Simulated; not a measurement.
# GaAs: C on an As site, part 3 of 4

What does a C on an As site cost in GaAs, and how do its neighbours move? It is set in a cell of 32 host atoms, in the charges 0, -1.

DFT LDA, scalar-relativistic, plane waves, PAW.

## 11. More of the same log: C on a As site (c), charge +0, atoms relaxed at the host's cell

Output, continued:

```text
relax step   7: F+E_penalty+E_count = -131162.74659906 eV  Δ(F+E_penalty+E_count) = -9.742e-4 eV  max|allowed force component| = 1.261e-2 eV/Å  Δτ_max = 0.0087 Å  (6 SCF iters, accepted)
SCF converged after 6 iterations
Magnetization: 0.9947 μB (218.9973 up, 218.0027 down)
Absolute magnetization: 1.0560 μB (∫|ρ↑−ρ↓|, with the PAW one-centre terms)
Spin contamination: 0.0003 ħ² per cell (⟨S²⟩ above its minimum at these occupations)
Per-site moments (μB) at R_I (Å): [(0.0014371188339212528, 0.8319528315005275), (0.005390299980176726, 0.9978144520188331), (0.005392067926389421, 0.9980277167870215), (0.0054084659432911105, 0.9979868521444445), (0.0034326173696985762, 0.9987295017147191), (0.005417598202998921, 0.9982151042143591), (0.003658977495188614, 0.9997792424563566), (0.005398085718013747, 0.997824619344077), (0.005379969998608118, 0.997971555824689), (0.0014256449076795246, 0.8318863422283542), (0.0034390128410450313, 0.9988506263413238), (0.0037048228096333373, 0.9999153608671341), (0.0030246382358879264, 0.8423556412223476), (0.00142777406725567, 0.8318632709073845), (0.0036874326224312897, 0.9999344872548688), (0.0034343389057211395, 0.9987758297598835), (0.0368250316674911, 0.8318632709073845), (0.026373136081982173, 0.9978144520188331), (0.03314235225275965, 0.9987758297598835), (0.030690137060006097, 1.0131233912265423), (0.03313165214309696, 0.9987417080693467), (0.03061297037629573, 1.0130764676549642), (0.02869114877064435, 0.9997792424563566), (0.026292333749442152, 0.997824619344077), (0.03313494165320705, 0.9987295017147191), (0.03310421800263788, 0.9989225640946381), (0.028757092307861602, 1.0000542732300022), (0.03074000757373887, 1.01345662784437), (0.02638092349868552, 0.997971555824689), (0.033117480199720196, 0.9988506263413238), (0.02870191179070364, 0.9999153608671341), (0.033142228833104935, 0.9989081190293091)]
Free energy (F): -131162.746599 eV
Harris-Foulkes:  -131162.746599 eV  (|F-HF|=6.66e-9)
Internal energy: -131162.746366 eV  (E = F + TS)
E sigma→0 (E₀):  -131162.746483 eV
Entropy (-TS):   -0.000233 eV (-0.007 meV/atom)
Fermi energy:    8.079379 eV
--- Per-component energies (eV) ---
  E_band       = -4865.214888
  E_kinetic    = 3510.429628
  E_local      = -60702.669050  (includes V_loc(G=0)·N_el)
  E_nonlocal   = -3115.175850
  E_hartree    = 30443.868542
  E_xc         = -2328.956215
  E_vxc        = -2186.494162  (∫ρ·V_xc dr)
  E_paw        = -57021.148111  (= ΣΔE_a)
  E_vpaw       = -3259.045620  (= ΣTr[D̂ρ^β])
  E_aug_tail   = -0.001859  (compensation charges beyond the density's cutoff)
  E_ewald      = -42007.940412
  E_core_change = 58.846962  (= ΣΔE_core)
  E_smearing   = -0.000233  (= −TS)
  E_closure    = -0.000000  (closes the sum)
  Σ components = -131162.746599   (vs F -131162.746599, Δ=0.00e0)
--- Forces (eV/Å), atoms counted from 1 ---
  atom   1  Ga    -0.00462042    -0.00099048     0.00587085
  atom   2  Ga     0.00499182     0.00290280    -0.00249317
  atom   3  Ga     0.00373625     0.00013966    -0.00176070
  atom   4  Ga    -0.00307616     0.00077924     0.00068916
  atom   5  Ga     0.00262216     0.00232138    -0.00507525
  atom   6  Ga    -0.00405205    -0.00092678     0.00000350
  atom   7  Ga     0.00493410     0.00049795     0.00230621
  atom   8  Ga     0.00290524    -0.00037197    -0.00085259
  atom   9  Ga     0.00246927     0.00747169     0.00182572
  atom  10  Ga    -0.00196572    -0.00030175    -0.00094618
  atom  11  Ga     0.00479913     0.00385790     0.00225259
  atom  12  Ga    -0.00715813    -0.00089454    -0.00041811
  atom  13  Ga    -0.00885762    -0.00822730     0.00566890
  atom  14  Ga     0.00367700     0.00053487     0.00120373
  atom  15  Ga    -0.00167503     0.00247322     0.00200883
  atom  16  Ga    -0.00175117     0.00478728    -0.00414641
  atom  17  C      0.01111437     0.01261093    -0.01244158
  atom  18  As    -0.00087184    -0.00372979    -0.00166782
  atom  19  As    -0.00070388    -0.00443089     0.00341392
  atom  20  As     0.00225638    -0.00944382    -0.00354241
  atom  21  As    -0.00159372    -0.00160701     0.00400569
  atom  22  As    -0.00439034    -0.00015503     0.00205258
  atom  23  As     0.00852530    -0.00636070     0.00180731
  atom  24  As     0.00008316    -0.00367958    -0.00828454
  atom  25  As    -0.00904269     0.00109263     0.00208173
  atom  26  As     0.00142813    -0.00175228    -0.00201091
  atom  27  As    -0.00624827    -0.00458437    -0.01011892
  atom  28  As    -0.00123351    -0.00010859     0.00604455
  atom  29  As     0.00110760     0.00065992     0.00284216
  atom  30  As    -0.00092196     0.00259420    -0.00170896
  atom  31  As    -0.00417336     0.00734021     0.00532379
  atom  32  As     0.00769043    -0.00249956     0.00605910
  max |Σ_I F_I| component: 7.23e-6 eV/Å
--- Band table (eV) ---
[... 2 lines left out ...]
--- Relaxed structure (7 steps of the walk, 6 accepted, 0 SCFs on fresh bases) ---
  F+E_penalty+E_count = -131162.74659906 eV   max|allowed force component| = 1.261e-2 eV/Å
  atoms:
    - { symbol: Ga, position: [0.5000779225200876, 0.7919743933754951, 0.7493031112027526] }
    - { symbol: Ga, position: [0.7549680202753172, 0.7541712258268081, 0.5021824445659906] }
    - { symbol: Ga, position: [0.74582663945913, 0.5018864814906032, 0.7482974216300491] }
    - { symbol: Ga, position: [-0.0016905659770633796, 0.7449254115962884, 0.24709428198893385] }
    - { symbol: Ga, position: [-0.0013723862508090478, 0.49905947153979024, 0.4935570984733384] }
    - { symbol: Ga, position: [0.0013474215597841788, 0.24650202084882145, 0.748662538034897] }
    - { symbol: Ga, position: [0.25303439087400925, 0.7539717126042615, 0.003943669638199893] }
    - { symbol: Ga, position: [0.24423770167669714, 0.49866020718152704, 0.2469333069024571] }
    - { symbol: Ga, position: [0.2535555682909592, 0.25581176429891905, 0.5021897888548716] }
    - { symbol: Ga, position: [0.29097141279836103, 0.0004176603321096872, 0.7487696599357232] }
    - { symbol: Ga, position: [0.49963098441244774, 0.5019138206650028, -0.0051617444371557936] }
    - { symbol: Ga, position: [0.5000261506630714, 0.246906537199033, 0.2507631050815387] }
    - { symbol: Ga, position: [0.4996347096897393, 0.00016206436643619385, 0.5410975681491559] }
    - { symbol: Ga, position: [0.7082335518901577, 0.20935662120872744, -0.04259029347428431] }
    - { symbol: Ga, position: [0.7463934336447942, 0.0005782451389327592, 0.2507314060947585] }
    - { symbol: Ga, position: [0.001217293077330252, 0.0004908290304644469, -0.005096429850810527] }
    - { symbol: C, position: [0.49968717018847064, 0.0004061933854106192, 0.7516035811483549] }
    - { symbol: As, position: [0.7434195994937375, 0.00039421711839354723, 0.5056802044652287] }
    - { symbol: As, position: [0.743176529503989, 0.7547558657827715, 0.7512100799982093] }
    - { symbol: As, position: [-0.0005515759855806712, 0.00017612556350801722, 0.25111383292374057] }
    - { symbol: As, position: [0.010624336010698732, 0.7569988290530384, 0.507919742435712] }
    - { symbol: As, position: [-6.8478622068463e-5, 0.5004999945886798, 0.7513695403369187] }
    - { symbol: As, position: [0.25332818659664524, 0.0005769786206405447, -0.005255126042708752] }
    - { symbol: As, position: [0.25599757886538654, 0.7564357001282693, 0.26176078238624956] }
    - { symbol: As, position: [0.2567994658866144, 0.5115868375129708, 0.5081443373841728] }
    - { symbol: As, position: [0.2540133482316973, 0.2437495422957108, 0.7510575348711409] }
    - { symbol: As, position: [0.49971747472602757, 0.7540917311231602, -0.005080179447153263] }
    - { symbol: As, position: [0.4996444821463898, 0.5000516921635263, 0.25114573758339953] }
    - { symbol: As, position: [0.4996564883574265, 0.24392052459162467, 0.5055854609651815] }
    - { symbol: As, position: [0.7453687917018427, 0.48963956456559743, -0.003211870933017502] }
    - { symbol: As, position: [0.7464992415533254, 0.24705445816905072, 0.24123707247872625] }
    - { symbol: As, position: [-0.011502201658616151, 0.24608903173442662, -0.0030944281445714206] }
--- Löwdin populations: 32 sites ---
  site symbol       q [e]    m [muB]
     0     Ga     12.7737     0.0000
     1     Ga     12.9344     0.0046
     2     Ga     12.9344     0.0046
     3     Ga     12.9345     0.0046
     4     Ga     12.9350     0.0013
     5     Ga     12.9345     0.0046
     6     Ga     12.9363     0.0010
     7     Ga     12.9345     0.0046
     8     Ga     12.9344     0.0045
     9     Ga     12.7737    -0.0000
    10     Ga     12.9349     0.0013
    11     Ga     12.9364     0.0010
    12     Ga     12.7804     0.0008
    13     Ga     12.7736     0.0000
    14     Ga     12.9364     0.0010
    15     Ga     12.9350     0.0013
    16      C      4.6945     0.0543
    17     As     15.0253     0.0531
    18     As     15.0239     0.0640
    19     As     15.0188     0.0593
    20     As     15.0238     0.0641
    21     As     15.0189     0.0591
    22     As     15.0256     0.0573
    23     As     15.0254     0.0530
    24     As     15.0240     0.0640
    25     As     15.0239     0.0639
    26     As     15.0254     0.0574
    27     As     15.0188     0.0593
    28     As     15.0253     0.0532
    29     As     15.0238     0.0640
    30     As     15.0258     0.0573
    31     As     15.0239     0.0641
  spilling = 0.001443 (of n_electrons = 437.000000)
```

Run time: 82 s. Hardware: 4 threads of Arm Neoverse V1, shared host; peak memory 1.3 GiB.

Relaxation path:

```tsv
step	energy from step 1 (eV/cell)	largest force component (eV/Å)
1	0.0000	2.3967
2	-1.5981	1.5070
3	-2.5696	0.4531
4x	-2.5563	0.3842
5	-2.6851	0.1540
6	-2.7088	0.0342
7	-2.7098	0.0126
```

Step 1 is the start. 1 step was tried and not accepted (marked x).

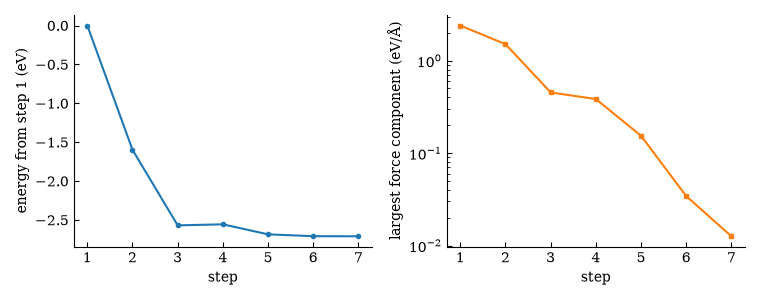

How energy and force went from step to step.

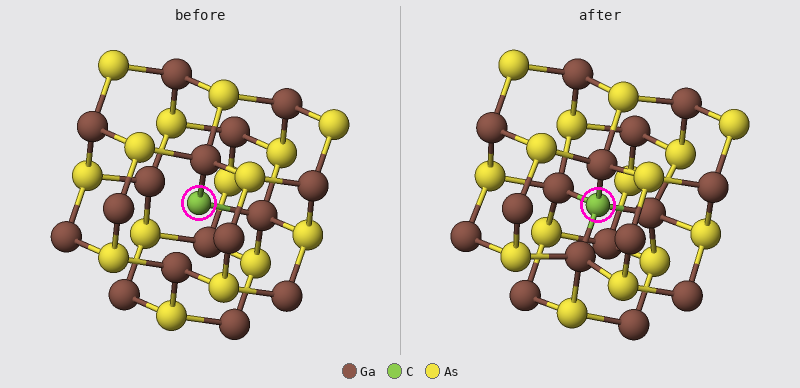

The structure before (left) and after (right), drawn at the same scale. Each atom of the cell is drawn once, at one copy chosen for all pictures, so bonds across the cell's faces may be missing.

The atom that moved most is Ga1, by 0.46 Å.

The cell's moment is 0.99 μB; within the atoms' spheres the largest parts sit on no single atom.

## 12. Charge state -1

The start is the relaxed geometry of the nearest charge, nudged a little.

The input, input.yaml:

```yaml
crystal:
  lattice:
    - [5.6033815906, -5.6033815906, 5.6033815906]
    - [-5.6033815906, -5.6033815906, -5.6033815906]
    - [5.6033815906, 5.6033815906, -5.6033815906]
  atoms:
    - { symbol: Ga, position: [0.5033473321, 0.7932121715, 0.7528913335] }
    - { symbol: Ga, position: [0.7549680203, 0.7541712258, 0.5021824446] }
    - { symbol: Ga, position: [0.7458266395, 0.5018864815, 0.7482974216] }
    - { symbol: Ga, position: [-0.001690566, 0.7449254116, 0.247094282] }
    - { symbol: Ga, position: [-0.0013723863, 0.4990594715, 0.4935570985] }
    - { symbol: Ga, position: [0.0013474216, 0.2465020208, 0.748662538] }
    - { symbol: Ga, position: [0.2530343909, 0.7539717126, 0.0039436696] }
    - { symbol: Ga, position: [0.2442377017, 0.4986602072, 0.2469333069] }
    - { symbol: Ga, position: [0.2535555683, 0.2558117643, 0.5021897889] }
    - { symbol: Ga, position: [0.2906833243, 0.0026052248, 0.7478222275] }
    - { symbol: Ga, position: [0.4996309844, 0.5019138207, -0.0051617444] }
    - { symbol: Ga, position: [0.5000261507, 0.2469065372, 0.2507631051] }
    - { symbol: Ga, position: [0.4982661989, -0.0010208071, 0.5395593683] }
    - { symbol: Ga, position: [0.7039851699, 0.209883311, -0.0463385987] }
    - { symbol: Ga, position: [0.7463934336, 0.0005782451, 0.2507314061] }
    - { symbol: Ga, position: [0.0012172931, 0.000490829, -0.0050964299] }
    - { symbol: C, position: [0.4998935476, 0.0016017584, 0.7548082669] }
    - { symbol: As, position: [0.7434195995, 0.0003942171, 0.5056802045] }
    - { symbol: As, position: [0.7431765295, 0.7547558658, 0.75121008] }
    - { symbol: As, position: [-0.000551576, 0.0001761256, 0.2511138329] }
    - { symbol: As, position: [0.010624336, 0.7569988291, 0.5079197424] }
    - { symbol: As, position: [-6.84786e-05, 0.5004999946, 0.7513695403] }
    - { symbol: As, position: [0.2533281866, 0.0005769786, -0.005255126] }
    - { symbol: As, position: [0.2559975789, 0.7564357001, 0.2617607824] }
    - { symbol: As, position: [0.2567994659, 0.5115868375, 0.5081443374] }
    - { symbol: As, position: [0.2540133482, 0.2437495423, 0.7510575349] }
    - { symbol: As, position: [0.4997174747, 0.7540917311, -0.0050801794] }
    - { symbol: As, position: [0.4996444821, 0.5000516922, 0.2511457376] }
    - { symbol: As, position: [0.4996564884, 0.2439205246, 0.505585461] }
    - { symbol: As, position: [0.7453687917, 0.4896395646, -0.0032118709] }
    - { symbol: As, position: [0.7464992416, 0.2470544582, 0.2412370725] }
    - { symbol: As, position: [-0.0115022017, 0.2460890317, -0.0030944281] }
  host:
    lattice:
      - [0.0, 2.8016907953, 2.8016907953]
      - [2.8016907953, 0.0, 2.8016907953]
      - [2.8016907953, 2.8016907953, 0.0]
    atoms:
      - { symbol: Ga, position: [0.0, 0.0, 0.0] }
      - { symbol: As, position: [0.75, 0.75, 0.75] }
total_charge: -1
basis:
  ecutwfc: 420
  xc_grid: 2
kpoints:
  mp_grid: { grid: [1, 1, 1], shift: [0.0, 0.0, 0.0] }
hamiltonian:
  xc: lda
scf:
  occupations: { method: gaussian, width: 0.02 }
output:
  forces: true
  stress: false
  eigenvalues: true
  charged_corrections:
    defect_position: [0.5, 0.0, 0.75]
    epsilon: [[15.8256, 0.0, 0.0], [0.0, 15.8256, 0.0], [0.0, 0.0, 15.8256]]
relax:
  adjacent_minimum: "off"
  f_tol: 0.025
  max_steps: 45
```

Launch:

```
> dft run input.yaml --threads 4 --pin off --max-ram 8192MiB --backend cpu --events-out ev --progress --plain --runs-dir out
```

Output, cut to the lines that bear on the results:

```text
Warning: RAYON_NUM_THREADS=4 ignored (pool sized by the plan → 4); use --threads N
[...]
[... 5 set-up lines as earlier in the session ...]
[...]
Crystal: 32 atoms, lattice volume = 703.737 Å³
[...]
relax step   3: F+E_penalty+E_count = -131154.66467006 eV  Δ(F+E_penalty+E_count) = -1.081e-2 eV  max|allowed force component| = 1.102e-2 eV/Å  Δτ_max = 0.0269 Å  (5 SCF iters, dr2 threshold 6.23e-6 eV, accepted)
[...]
relax step   4: F+E_penalty+E_count = -131154.66467032 eV  Δ(F+E_penalty+E_count) = -2.549e-7 eV  max|allowed force component| = 1.100e-2 eV/Å  Δτ_max = 0.0000 Å  (3 SCF iters, accepted)
SCF converged after 3 iterations
Free energy (F): -131154.664670 eV
[...]
E sigma→0 (E₀):  -131154.664670 eV
Fermi energy:    8.180736 eV
[...]
```

[end of part 3 of 4]
